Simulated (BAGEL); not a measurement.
**HNO2 (nitrous acid) at HF/def2-TZVP (density fitting with cc-pvqz-jkfit)**

What is the vertical ionisation energy of HNO2 (nitrous acid) at HF/def2-TZVP (density fitting with cc-pvqz-jkfit)? 

The results are computed with BAGEL 1.2.2.

**What is known from experiment.**

Nitrous acid has planar trans and cis conformers, which need separate calculations. For the ideal gas at 0 K, a reference work gives formation enthalpies from the elements of $-17.37 \pm 0.32$ kcal/mol (trans) and $-16.85 \pm 0.32$ kcal/mol (cis) [1]. Another compilation gives $-78.66$ and $-76.57$ kJ/mol, respectively, for the gas [2]; these fit room temperature rather than 0 K, since the thermal shift makes the formation enthalpy more negative by roughly 6 kJ/mol. Both place trans lower, by $0.52$ kcal/mol [1] and $2.09$ kJ/mol [2]. Zero-point energy makes the 0 K formation enthalpies less negative than static reaction energies, by roughly 5 kcal/mol. The total dipole moment of the gas-phase cis conformer is compiled as $1.423$ D [4].

Infrared spectra were taken at 11 K in solid argon, on material sublimed from electron-irradiated ice and redeposited with the argon; both conformers were identified by comparison with literature band positions [3]. The trans lines include the O–H stretch at $3568.4$ cm$^{-1}$, the N=O stretch at $1688.1$ cm$^{-1}$ and, as the lower member of a close pair, the N–O–H bend at $1263.8$ cm$^{-1}$ [3]. For cis, the N=O stretch lies at $1632.8$ cm$^{-1}$ and the N–O stretch at $850.2$ cm$^{-1}$ [3]. These are anharmonic fundamentals of a molecule held in a matrix. A harmonic calculation should place the O–H stretch higher, by roughly 200 cm$^{-1}$, mostly through anharmonicity, with a smaller contribution from the lowering of this mode by argon.

Sources

[1] a printed reference work, on enthalpies of formation of small gas molecules
[2] a printed reference work, on thermochemical data and chemical exergy of inorganic compounds
[3] "VIZSLA -- Versatile Ice Zigzag Sublimation Setup for Laboratory Astrochemistry" (2021, arXiv:2107.00445)
[4] a printed reference work, on electric dipole moments of small molecules

This is context; the session makes no direct comparison.

### 1 The molecule

HNO2: 4 atoms, total charge 0, spin state singlet. SMILES: `O=NO`. Geometry: relaxed at PBE0-D4/def2-TZVP.

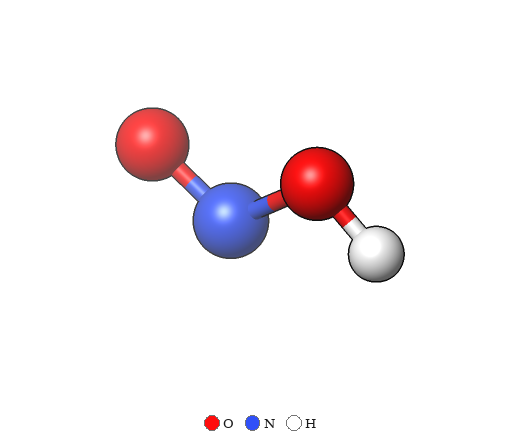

Viewed from a chosen angle; oxygen red, nitrogen blue, hydrogen white.

### 2 The energy at HF/def2-TZVP (density fitting with cc-pvqz-jkfit)

Input file calc.json:

```json
{ "bagel" : [

{
  "title" : "molecule",
  "basis" : "def2-tzvp.json",
  "df_basis" : "cc-pvqz-jkfit",
  "angstrom" : "true",
  "geometry" : [
    { "atom" : "O", "xyz" : [       0.413650,       0.047230,       1.437260 ] },
    { "atom" : "N", "xyz" : [       0.320150,      -0.419400,       0.377370 ] },
    { "atom" : "O", "xyz" : [      -0.362650,       0.434660,      -0.492650 ] },
    { "atom" : "H", "xyz" : [      -0.371140,      -0.062490,      -1.321980 ] }
  ]
},

{ "title" : "hf" },

{ "title" : "print", "file" : "orbitals.molden", "orbitals" : "true" }

]}
```

The basis set def2-TZVP is read from a file made from the Basis Set Exchange's data (not shown).

Launch:

```bash
$ BAGEL_NUM_THREADS=1 BAGEL calc.json > calc.out
```

The program printed:

```text
* using 1 threads per process

  ===============================================================
  ===============================================================

  *** Geometry ***

  { "atom" : "O", "xyz" : [      0.781685,      0.089252,      2.716028 ] },
  { "atom" : "N", "xyz" : [      0.604996,     -0.792551,      0.713126 ] },
  { "atom" : "O", "xyz" : [     -0.685309,      0.821388,     -0.930974 ] },
  { "atom" : "H", "xyz" : [     -0.701353,     -0.118089,     -2.498180 ] },

  Number of auxiliary basis functions:      369

  Since a DF basis is specified, we compute 2- and 3-index integrals:
    o Being stored without compression. Storage requirement is 0.029 GB

  Number of basis functions:       99
  Number of electrons      :       24

    * METHOD: MOLECULE                             0.14

  *** RHF ***

  === Nuclear Repulsion ===
    70.5538671060

      * DIIS with orbital gradients will be used.

  === RHF iteration (def2-tzvp.json) ===
      0       -204.50616420          0.02637997           0.03
      1       -204.60357532          0.02150047           0.03
      2       -204.72843098          0.00210203           0.03
      3       -204.73157648          0.00104229           0.03
      4       -204.73240552          0.00045521           0.03
      5       -204.73264509          0.00026033           0.03
      6       -204.73271728          0.00010198           0.03
      7       -204.73273286          0.00003234           0.03
      8       -204.73273352          0.00001707           0.03
      9       -204.73273363          0.00000737           0.03
     10       -204.73273367          0.00000176           0.03
     11       -204.73273367          0.00000107           0.03
     12       -204.73273367          0.00000038           0.03
     13       -204.73273367          0.00000015           0.03
     14       -204.73273367          0.00000005           0.03
     15       -204.73273367          0.00000003           0.03
     16       -204.73273367          0.00000001           0.03
    * SCF iteration converged.

    * Permanent dipole moment:
           (    0.063495,     0.399477,     0.852883) a.u.

    * METHOD: HF                                   0.57

    * METHOD: PRINT                                0.02

  ===============================================================
```

It took 0.86 s on 1 thread of Arm Neoverse V1, shared host.

### 3 The doublet cation at the same level

Input file job.json:

```json
{ "bagel": [

{
  "title": "molecule",
  "basis": "def2-tzvp.json",
  "df_basis": "cc-pvqz-jkfit",
  "angstrom": "true",
  "geometry": [
    { "atom": "O", "xyz": [       0.413650,       0.047230,       1.437260 ] },
    { "atom": "N", "xyz": [       0.320150,      -0.419400,       0.377370 ] },
    { "atom": "O", "xyz": [      -0.362650,       0.434660,      -0.492650 ] },
    { "atom": "H", "xyz": [      -0.371140,      -0.062490,      -1.321980 ] }
  ]
},

{ "title": "uhf", "charge": 1, "nopen": 1 },

{ "title": "print", "file": "orbitals.molden", "orbitals": "true" }

]}
```

The basis set def2-TZVP is read from a file made from the Basis Set Exchange's data (not shown).

Launch:

```bash
$ BAGEL_NUM_THREADS=1 BAGEL job.json > job.out
```

The program printed:

```text
* using 1 threads per process

  ===============================================================
  ===============================================================

  *** Geometry ***

  { "atom" : "O", "xyz" : [      0.781685,      0.089252,      2.716028 ] },
  { "atom" : "N", "xyz" : [      0.604996,     -0.792551,      0.713126 ] },
  { "atom" : "O", "xyz" : [     -0.685309,      0.821388,     -0.930974 ] },
  { "atom" : "H", "xyz" : [     -0.701353,     -0.118089,     -2.498180 ] },

  Number of auxiliary basis functions:      369

  Since a DF basis is specified, we compute 2- and 3-index integrals:
    o Being stored without compression. Storage requirement is 0.029 GB

  Number of basis functions:       99
  Number of electrons      :       24

    * METHOD: MOLECULE                             0.14

  *** Open-shell HF ***

  === Nuclear Repulsion ===
    70.5538671060

      * DIIS with orbital gradients will be used.

  === UHF iteration (def2-tzvp.json) ===
      0       -204.08355528          0.05477785           0.06
      1       -204.13224821          0.05508886           0.06
      2       -204.15806900          0.05113220           0.06
      3       -204.33829832          0.00398415           0.06
      4       -204.34178471          0.00211988           0.06
      5       -204.34445240          0.00166146           0.06
      6       -204.34649646          0.00140563           0.06
      7       -204.34877450          0.00117921           0.06
      8       -204.35258927          0.00061425           0.06
      9       -204.35375693          0.00020235           0.06
     10       -204.35387241          0.00014487           0.06
     11       -204.35400099          0.00011925           0.06
     12       -204.35404031          0.00007902           0.06
     13       -204.35410245          0.00004357           0.06
     14       -204.35415985          0.00003465           0.06
     15       -204.35420449          0.00002683           0.06
     16       -204.35423311          0.00002115           0.06
     17       -204.35425332          0.00001637           0.06
     18       -204.35425463          0.00001038           0.06
     19       -204.35425356          0.00000840           0.06
     20       -204.35425304          0.00000788           0.06
     21       -204.35425475          0.00000283           0.06
     22       -204.35425523          0.00000260           0.06
     23       -204.35425541          0.00000102           0.06
     24       -204.35425540          0.00000049           0.06
     25       -204.35425540          0.00000029           0.06
     26       -204.35425541          0.00000014           0.06
     27       -204.35425541          0.00000009           0.06
     28       -204.35425541          0.00000006           0.06
     29       -204.35425541          0.00000004           0.06
     30       -204.35425541          0.00000003           0.06
     31       -204.35425541          0.00000002           0.06
     32       -204.35425541          0.00000001           0.06
    * SCF iteration converged.

    * S^2 (UHF) is 0.8533

    * Permanent dipole moment:
           (   -0.057312,     0.460030,     0.552975) a.u.

    * METHOD: UHF                                  2.08

    * METHOD: PRINT                                0.02

  ===============================================================
```

It took 2.4 s on 1 thread of Arm Neoverse V1, shared host.

### 4 Outcome

At HF/def2-TZVP (density fitting with cc-pvqz-jkfit):

| quantity | value |
| --- | --- |
| singlet HNO2: total energy | -204.73273 Eh |
| singlet HNO2: dipole moment | 2.40 D |
| singlet HNO2: HOMO energy | -12.43 eV |
| singlet HNO2: LUMO energy | 2.73 eV |
| singlet HNO2: HOMO–LUMO gap | 15.16 eV |
| doublet cation: total energy | -204.35426 Eh |
| doublet cation: ⟨S²⟩ | 0.853 |
| vertical ionisation energy (to the doublet cation) | 10.299 eV |

**Reading.** The vertical ionisation energy comes to 10.30 eV (994 kJ/mol). −ε(HOMO) before ionisation, 12.43 eV, is 2.13 eV above this ionisation energy. ⟨S²⟩ (doublet cation) is 0.85 where a pure doublet has 0.75: the reference is spin-contaminated.
